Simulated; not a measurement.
# One shape, several levels: HNO2 (nitrous acid)

We compute a comparison of 6 runs (BHLYP/STO-3G, PBE0/STO-3G, SVWN5/STO-3G, r2SCAN/STO-3G, r2SCAN0/STO-3G, RPA@PBE/STO-3G) of HNO2 (nitrous acid). 

The results are computed with an electronic-structure code.

61 further runs of the same task are left out: 1 that didn't finish, 60 set aside as unsound or not needed.

**Experimental background.**

Nitrous acid has planar trans and cis conformers, which need separate calculations. For the ideal gas at 0 K, a reference work gives formation enthalpies from the elements of $-17.37 \pm 0.32$ kcal/mol (trans) and $-16.85 \pm 0.32$ kcal/mol (cis) [1]. Another compilation gives $-78.66$ and $-76.57$ kJ/mol, respectively, for the gas [2]; these fit room temperature rather than 0 K, since the thermal shift makes the formation enthalpy more negative by roughly 6 kJ/mol. Both place trans lower, by $0.52$ kcal/mol [1] and $2.09$ kJ/mol [2]. Zero-point energy makes the 0 K formation enthalpies less negative than static reaction energies, by roughly 5 kcal/mol. The total dipole moment of the gas-phase cis conformer is compiled as $1.423$ D [4].

Infrared spectra were taken at 11 K in solid argon, on material sublimed from electron-irradiated ice and redeposited with the argon; both conformers were identified by comparison with literature band positions [3]. The trans lines include the O–H stretch at $3568.4$ cm$^{-1}$, the N=O stretch at $1688.1$ cm$^{-1}$ and, as the lower member of a close pair, the N–O–H bend at $1263.8$ cm$^{-1}$ [3]. For cis, the N=O stretch lies at $1632.8$ cm$^{-1}$ and the N–O stretch at $850.2$ cm$^{-1}$ [3]. These are anharmonic fundamentals of a molecule held in a matrix. A harmonic calculation should place the O–H stretch higher, by roughly 200 cm$^{-1}$, mostly through anharmonicity, with a smaller contribution from the lowering of this mode by argon.

Sources

[1] a printed reference work, on enthalpies of formation of small gas molecules
[2] a printed reference work, on thermochemical data and chemical exergy of inorganic compounds
[3] "VIZSLA -- Versatile Ice Zigzag Sublimation Setup for Laboratory Astrochemistry" (2021, arXiv:2107.00445)
[4] a printed reference work, on electric dipole moments of small molecules

The runs below aren't set against these values.

## (1) Starting point

The species is HNO2 (4 atoms), meant as a singlet with charge 0. SMILES: `O=NO`. The O3–N2 distance was set to 3.493 Å, away from the relaxed value. At this shape a bond of the SMILES string is far longer than usual.

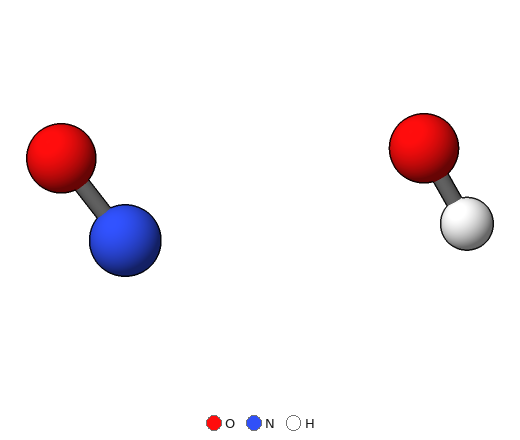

The structure, seen from a chosen angle (oxygen red, nitrogen blue, hydrogen white).

## (2) A single-point energy at BHLYP/STO-3G (run 1)

input.yaml reads:

```yaml
crystal:
  periodic: [false, false, false]
  atoms:
    - {symbol: O, position_ang: [1.437870, -1.233885, 2.742316]}
    - {symbol: "N", position_ang: [1.344370, -1.700515, 1.682426]}
    - {symbol: O, position_ang: [-0.362650, 0.434660, -0.492650]}
    - {symbol: H, position_ang: [-0.371140, -0.062490, -1.321980]}
basis:
  gaussian:
    orbitals: STO-3G
hamiltonian:
  xc: {name: BHLYP}
accuracy: high
```

On the command line:

```console
$ dft run input.yaml --threads 1 --pin off --max-ram 3480MiB --events-out events.jsonl --progress --plain --runs-dir runs
```

Output:

```text
Warning: RAYON_NUM_THREADS=1 ignored (pool sized by the plan → 1); use --threads N
Functional definition: BHLYP
  name "BHLYP"
  parameter a = 0.5
  exchange = (1 - a)*b88_x + a*exact_x
  correlation = lyp_c
243 factors; integrals over basis functions are off by at most 4.0e-8 eV
mean field evaluation 1: about -5500.6822 eV, gradient 2.8e1 eV
mean field evaluation 2: about -5367.5303 eV, gradient 7.9e1 eV
mean field evaluation 4: about -5502.6178 eV, gradient 1.7e1 eV
mean field evaluation 8: about -5506.9853 eV, gradient 2.1e1 eV
mean field evaluation 16: about -5511.7129 eV, gradient 1.2e-8 eV
mean field evaluation 32: about -5510.8834 eV, gradient 7.1e0 eV
mean field -5511.71293466 eV, -202.5517143756 hartree, gradient 3.8e-8 eV, S^2 0.000000; 4 other end points of the search recorded, 0 dependent functions left out
reference -5511.71295093 eV, -202.5517149734 hartree; 12, 12 occupied and 4, 4 virtual orbitals, 243 factors
Total energy: -5511.71295093 eV, -202.5517149734 hartree
```

It took 1 s on 1 thread of Intel Xeon 6975P-C (Granite Rapids), shared host.

## (3) A single-point energy at PBE0/STO-3G (run 2)

molecule.yaml reads:

```yaml
crystal:
  periodic: [false, false, false]
  atoms:
    - {symbol: O, position_ang: [1.437870, -1.233885, 2.742316]}
    - {symbol: "N", position_ang: [1.344370, -1.700515, 1.682426]}
    - {symbol: O, position_ang: [-0.362650, 0.434660, -0.492650]}
    - {symbol: H, position_ang: [-0.371140, -0.062490, -1.321980]}
basis:
  gaussian:
    orbitals: STO-3G
hamiltonian:
  xc: {name: PBE0}
accuracy: high
```

On the command line:

```console
$ dft run molecule.yaml --threads 1 --pin off --max-ram 3480MiB --events-out events.jsonl --progress --plain --runs-dir runs
```

Output:

```text
Warning: RAYON_NUM_THREADS=1 ignored (pool sized by the plan → 1); use --threads N
Functional definition: PBE0
  name "PBE0"
  parameter a = 0.25
  parameter kappa = 0.804
  parameter beta = 0.06672455060314922
  exchange = (1 - a)*pbe_x(kappa = kappa, mu = beta*pi^2/3) + a*exact_x
  correlation = pbe_c(beta = beta)
243 factors; integrals over basis functions are off by at most 4.0e-8 eV
mean field evaluation 1: about -5497.9066 eV, gradient 2.9e1 eV
mean field evaluation 2: about -5095.9010 eV, gradient 9.9e1 eV
mean field evaluation 4: about -5372.8663 eV, gradient 6.8e1 eV
mean field evaluation 8: about -5499.7378 eV, gradient 1.9e1 eV
mean field evaluation 16: about -5510.3310 eV, gradient 3.9e-4 eV
mean field evaluation 32: about -5510.3298 eV, gradient 2.5e-2 eV
mean field -5510.33095750 eV, -202.5009276516 hartree, gradient 5.2e-8 eV, S^2 0.000000; 4 other end points of the search recorded, 0 dependent functions left out
reference -5510.33095856 eV, -202.5009276906 hartree; 12, 12 occupied and 4, 4 virtual orbitals, 243 factors
Total energy: -5510.33095856 eV, -202.5009276906 hartree
```

Wall time 1.2 s (1 thread of Intel Xeon 6975P-C (Granite Rapids), shared host).

Runs 3 to 5 aren't shown in full; the table further down has their settings and results.

## (4) The energy at RPA@PBE/STO-3G (run 6)

molecule.yaml reads:

```yaml
crystal:
  periodic: [false, false, false]
  atoms:
    - {symbol: O, position_ang: [1.437870, -1.233885, 2.742316]}
    - {symbol: N, position_ang: [1.344370, -1.700515, 1.682426]}
    - {symbol: O, position_ang: [-0.362650, 0.434660, -0.492650]}
    - {symbol: H, position_ang: [-0.371140, -0.062490, -1.321980]}
basis:
  gaussian:
    orbitals: STO-3G
hamiltonian:
  xc: pbe
correlation:
  method: rpa
  frozen_orbitals: {H: 0, "N": 1, O: 1}
accuracy: high
```

On the command line:

```console
$ dft run molecule.yaml --threads 1 --pin off --max-ram 3480MiB --events-out events.jsonl --progress --plain --runs-dir runs
```

Output, cut to the lines that bear on the results:

```text
Warning: RAYON_NUM_THREADS=1 ignored (pool sized by the plan → 1); use --threads N
Functional definition: PBE
  name "PBE"
[...]
243 factors; integrals over basis functions are off by at most 4.0e-8 eV
[...]
mean field -5511.45799549 eV, -202.5423455340 hartree, gradient 5.0e-8 eV, S^2 0.000000; 4 other end points of the search recorded, 0 dependent functions left out; unrestricted orbitals would lower it
[...]
unrestricted determinant -5493.89017271 eV, -201.8967399545 hartree, S^2 1.2700
3 core orbitals not correlated: weight in the atoms' cores, before any rotation towards them, 1.000 or more for the frozen orbitals, at most 0.000 for the correlated occupied ones
reference -5483.05148082 eV, -201.4984253745 hartree; 9, 9 occupied and 4, 4 virtual orbitals, 243 factors
Total energy: -5501.00841773 eV, -202.1583306342 hartree
```

It took 1.6 s on 1 thread of Intel Xeon 6975P-C (Granite Rapids), shared host.

## (5) Overview of the runs

```
run           level  frozen core orbitals  energy (Eh)  wall time
  1    BHLYP/STO-3G                     –  -202.551715        1 s
  2     PBE0/STO-3G                     –  -202.500928      1.2 s
  3    SVWN5/STO-3G                     –  -201.193857     0.65 s
  4   r2SCAN/STO-3G                     –  -202.667077      2.5 s
  5  r2SCAN0/STO-3G                     –  -202.589843      2.3 s
  6  RPA@PBE/STO-3G                     3  -202.158331      1.6 s
```

## (6) Summary of results

| quantity | value |
| --- | --- |
| run 6: total energy | -202.15833 Eh |
| run 6: RPA correlation energy (valence) | -659.9 mEh |

**Reading.** Totals of different functionals can't be ranked against each other. In run 6 the log says that unrestricted orbitals would lower the reference, so the values rest on an unstable closed-shell determinant (other closed-shell runs at this shape may share the fault). In runs 1, 2, 3, 4, 5, 6 the basis is minimal, so the values are rough. In runs 1, 2, 3, 4, 5, 6 a closed-shell determinant meets a far-stretched bond, which it describes badly. All runs together took 9.2 s, the longest 2.5 s.
